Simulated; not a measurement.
# CH2F2 (SMILES FCF): levels of theory compared

Aim: a comparison of 6 runs (B2PLYP/STO-3G, HSE06/STO-3G, CCSDT(Q)/STO-3G, CCSDT/STO-3G, CCSD(T)/STO-3G, FCI/STO-3G) of CH2F2. 

The calculation is run with an electronic-structure code.

44 further runs of the same task are left out: 1 that didn't finish, 43 set aside as unsound or not needed.

**Experimental background.**

Difluoromethane is a near-prolate asymmetric top, and its rotational constants are A = 1.639, B = 0.354 and C = 0.309 cm⁻¹ [4]. Compiled values of the gas-phase electric dipole moment are 1.97 D [8], 1.978 D [9] and 6.54 × 10⁻³⁰ C m [7]; the last is an older value and, once converted, slightly below the other two.

Three ground-state vibrational wavenumbers come from an older compilation: 1508 cm⁻¹ for the CH₂ deformation ν₂, 1079 cm⁻¹ for the C–F stretch ν₃ and 532 cm⁻¹ for the CF₂ deformation ν₄ [12]. The ν₃ value is unusual, since this fundamental is normally placed near 1110 cm⁻¹.

The standard enthalpy of formation of the gas is given as −452.2 kJ/mol [5] and −452.3 kJ/mol [6]. An older compiled value, −106.3 kcal/mol [2], is less negative by about 7 kJ/mol. The atomization enthalpy of 420.1 kcal/mol [2] probably rests on that older value and would then be slightly too low. A static calculation leaves out the zero-point energy, roughly 20 kcal/mol, and so gives a larger atomization energy than the measured enthalpy.

The first ionisation energy is 12.71 eV [10]. Dissociative photoionization to CHF₂⁺ and a hydrogen atom has a 0 K onset of 13.060 ± 0.015 eV [1]. The C 1s binding energy, from X-ray photoelectron spectroscopy of the gas, is 296.4 ± 0.2 eV [3].

In the vacuum-ultraviolet absorption spectrum, the first band is centred on 9.28 eV, a value quoted from earlier work that compared absorption with fluorescence [11]. The second band, recorded with synchrotron radiation on commercial gas at room temperature, is most intense at 10.285 eV, above its apparent onset; it is assigned to a Rydberg state with n = 3, whereas the first band is described as largely valence in character [11]. In a reanalysed earlier spectrum, a peak at 11.732 eV is assigned, with the help of a calculation, to the 3¹B₁ valence state, which accounts for some of the peaks in the third band but not for its whole range [11]. The most intense band of the spectrum, also from earlier data, is about 2 eV wide with a broad maximum near 15.7 eV; it overlaps the band before it and is held to contain both valence and Rydberg states, so the maximum is not the energy of a single transition [11].

Sources

[1] a printed reference work, on dissociative photoionization thermochemistry of fluorinated ethenes
[2] a printed reference work, on atomization energies and formation heats of organic molecules
[3] a printed reference work, on core-level binding energies of small gas molecules
[4] a printed reference work, on rotational constants, vibrational frequencies and rotation barriers of molecules
[5] a printed reference work, on standard thermodynamic properties of carbon compounds
[6] a printed reference work, on standard thermodynamic properties of chemical substances
[7] a printed reference work, on molecular polarisabilities and hyperpolarisabilities of small molecules
[8] a printed reference work, on gas-phase electric dipole moments of small molecules
[9] a printed reference work, on electric dipole moments of small molecules
[10] a printed reference work, on gas-phase proton affinities and ionisation energies
[11] "The valence and Rydberg states of difluoromethane: A combined experimental vacuum ultraviolet spectrum absorption and theoretical study by ab initio configuration interaction and density functional computations" (2023, arXiv:2307.13354)
[12] a printed reference work, on photoelectron spectra of fluoromethanes and halogenated ethane

The runs below aren't set against these values.

## Step 1: The system as given

CH2F2: 5 atoms, total charge 0, spin state singlet. As SMILES, `FCF`. The H5–C2 distance was set to 1.640 Å, away from the relaxed value. At this shape a bond of the SMILES string is far longer than usual.

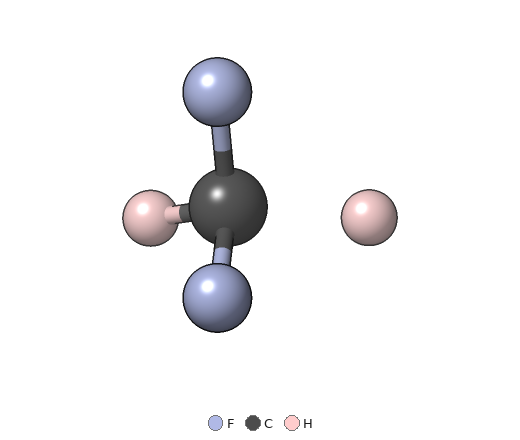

The structure, seen from a chosen angle (fluorine light blue, carbon dark grey, hydrogen pink).

## Step 2: A single-point energy at B2PLYP/STO-3G (run 1)

molecule.yaml reads:

```yaml
crystal:
  periodic: [false, false, false]
  atoms:
    - {symbol: F, position_ang: [-1.150900, -0.249351, 1.012701]}
    - {symbol: C, position_ang: [-0.067500, -0.457451, 0.232101]}
    - {symbol: F, position_ang: [1.012900, -0.619751, 1.027601]}
    - {symbol: H, position_ang: [-0.220300, -1.373451, -0.345099]}
    - {symbol: H, position_ang: [0.165300, 0.864200, -0.711100]}
basis:
  gaussian:
    orbitals: STO-3G
hamiltonian:
  xc: {name: B2PLYP}
correlation:
  frozen_orbitals: {C: 1, F: 1, H: 0}
accuracy: high
```

Run with:

```
dft run molecule.yaml --threads 1 --pin off --max-ram 2610MiB --events-out events.jsonl --progress --plain --runs-dir runs
```

Standard output:

```text
Warning: RAYON_NUM_THREADS=1 ignored (pool sized by the plan → 1); use --threads N
Functional definition: B2PLYP
  name "B2PLYP"
  parameter a = 0.53
  parameter c = 0.27
  exchange = (1 - a)*b88_x + a*exact_x
  correlation = (1 - c)*lyp_c + c*(mp2_os + mp2_ss)
295 factors; integrals over basis functions are off by at most 3.7e-8 eV
mean field evaluation 1: about -6397.0501 eV, gradient 2.8e1 eV
mean field evaluation 2: about -6397.0792 eV, gradient 2.8e1 eV
mean field evaluation 4: about -6399.6614 eV, gradient 7.1e-1 eV
mean field evaluation 8: about -6399.6628 eV, gradient 6.2e-3 eV
mean field evaluation 16: about -6399.6628 eV, gradient 3.8e-8 eV
mean field -6399.66282120 eV, -235.1832708317 hartree, gradient 3.8e-8 eV, S^2 0.000000; 0 other end points of the search recorded, 0 dependent functions left out
3 core orbitals not correlated: weight in the atoms' cores, before any rotation towards them, 1.000 or more for the frozen orbitals, at most 0.000 for the correlated occupied ones
reference -6399.66283456 eV, -235.1832713230 hartree; 10, 10 occupied and 4, 4 virtual orbitals, 295 factors
second order -3.96453041 eV of doubles, -0.00000000 eV of singles
Total energy: -6400.73325777 eV, -235.2226086504 hartree
```

Run time: 1.1 s. Hardware: 1 thread of Arm Neoverse V2, shared host; peak memory 0.094 GiB.

## Step 3: The energy at HSE06/STO-3G (run 2)

Edit molecule.yaml of step 2 so:

```diff
@@ -9,8 +9,4 @@
 basis:
-  gaussian:
-    orbitals: STO-3G
-hamiltonian:
-  xc: {name: B2PLYP}
-correlation:
-  frozen_orbitals: {C: 1, F: 1, H: 0}
+  gaussian: {orbitals: STO-3G}
+hamiltonian: {xc: hse06}
 accuracy: high
```

Run with:

```
dft run molecule.yaml --threads 1 --pin off --max-ram 2610MiB --events-out events.jsonl --progress --plain --runs-dir runs
```

Standard output:

```text
Warning: RAYON_NUM_THREADS=1 ignored (pool sized by the plan → 1); use --threads N
Functional definition: HSE06
  name "HSE06"
  parameter a = 0.25
  parameter omega = 0.11/bohr
  exchange = pbe_x - a*pbe_x_sr(omega) + a*exact_x_sr(omega)
  correlation = pbe_c
295 factors; integrals over basis functions are off by at most 3.7e-8 eV
48 factors; integrals over basis functions are off by at most 2.7e-10 eV
mean field evaluation 1: about -6401.3803 eV, gradient 2.2e1 eV
mean field evaluation 2: about -6400.4088 eV, gradient 2.8e1 eV
mean field evaluation 4: about -6402.9604 eV, gradient 6.0e-1 eV
mean field evaluation 8: about -6402.9411 eV, gradient 3.8e-3 eV
mean field evaluation 16: about -6402.9411 eV, gradient 4.8e-9 eV
mean field -6402.94107773 eV, -235.3037445373 hartree, gradient 9.5e-9 eV, S^2 0.000000; 0 other end points of the search recorded, 0 dependent functions left out
reference -6402.94107908 eV, -235.3037445869 hartree; 13, 13 occupied and 4, 4 virtual orbitals, 295 factors
Total energy: -6402.94107908 eV, -235.3037445869 hartree
```

It took 0.92 s on 1 thread of Arm Neoverse V2, shared host; peak memory 0.091 GiB.

Runs 3 to 5 aren't shown in full; the table further down has their settings and results.

## Step 4: A single-point energy at FCI/STO-3G (run 6)

input.yaml reads:

```yaml
crystal:
  periodic: [false, false, false]
  atoms:
    - {symbol: F, position_ang: [-1.150900, -0.249351, 1.012701]}
    - {symbol: C, position_ang: [-0.067500, -0.457451, 0.232101]}
    - {symbol: F, position_ang: [1.012900, -0.619751, 1.027601]}
    - {symbol: H, position_ang: [-0.220300, -1.373451, -0.345099]}
    - {symbol: H, position_ang: [0.165300, 0.864200, -0.711100]}
basis:
  gaussian: {orbitals: STO-3G}
correlation: {method: fci, frozen_orbitals: {C: 1, F: 1, H: 0}}
accuracy: high
```

Run with:

```
dft run input.yaml --threads 1 --pin off --max-ram 2610MiB --events-out events.jsonl --progress --plain --runs-dir runs
```

Standard output:

```text
Warning: RAYON_NUM_THREADS=1 ignored (pool sized by the plan → 1); use --threads N
Functional definition: HF
  name "HF"
  exchange = exact_x
  correlation = 0
295 factors; integrals over basis functions are off by at most 3.7e-8 eV
mean field evaluation 1: about -6377.8483 eV, gradient 3.1e1 eV
mean field evaluation 2: about -6377.9697 eV, gradient 3.1e1 eV
mean field evaluation 4: about -6381.5158 eV, gradient 1.9e0 eV
mean field evaluation 8: about -6381.5356 eV, gradient 4.6e-4 eV
mean field -6381.53563605 eV, -234.5171090645 hartree, gradient 2.9e-8 eV, S^2 0.000000; 0 other end points of the search recorded, 0 dependent functions left out; unrestricted orbitals would lower it
mean field evaluation 16: about -6381.6023 eV, gradient 2.4e-1 eV
3 core orbitals not correlated: weight in the atoms' cores, before any rotation towards them, 1.000 or more for the frozen orbitals, at most 0.000 for the correlated occupied ones
reference -6381.53563605 eV, -234.5171090645 hartree; 10, 10 occupied and 4, 4 virtual orbitals, 295 factors
state -6385.56376614 eV, -234.6651401150 hartree
Total energy: -6385.56376614 eV, -234.6651401150 hartree
```

Run time: 2.8 s. Hardware: 1 thread of Arm Neoverse V2, shared host; peak memory 0.14 GiB.

## Step 5: The series

```csv
run,level,frozen core orbitals,energy (Eh),wall time
1,B2PLYP/STO-3G,3,-235.222609,1.1 s
2,HSE06/STO-3G,–,-235.303745,0.92 s
3,CCSDT(Q)/STO-3G,3,-234.665175,0.28 s
4,CCSDT/STO-3G,3,-234.664990,0.24 s
5,CCSD(T)/STO-3G,3,-234.664023,0.12 s
6,FCI/STO-3G,3,-234.665140,2.8 s
```

## Step 6: Outcome

```
                                          quantity          value
                               run 6: total energy  -234.66514 Eh
run 6: correlation energy (3 core orbitals frozen)     -148.0 mEh
```

**Reading.** Against full CI in this basis: CCSDT(Q) -0.0 mEh; CCSDT +0.1 mEh; CCSD(T) +1.1 mEh. Totals of different functionals can't be ranked against each other. In runs 3, 4, 5 the log says that unrestricted orbitals would lower the reference, so the values rest on an unstable closed-shell determinant (other closed-shell runs at this shape may share the fault). In runs 1, 2, 3, 4, 5, 6 the basis is minimal, so the values are rough. All runs together took 5.4 s, the longest 2.8 s.
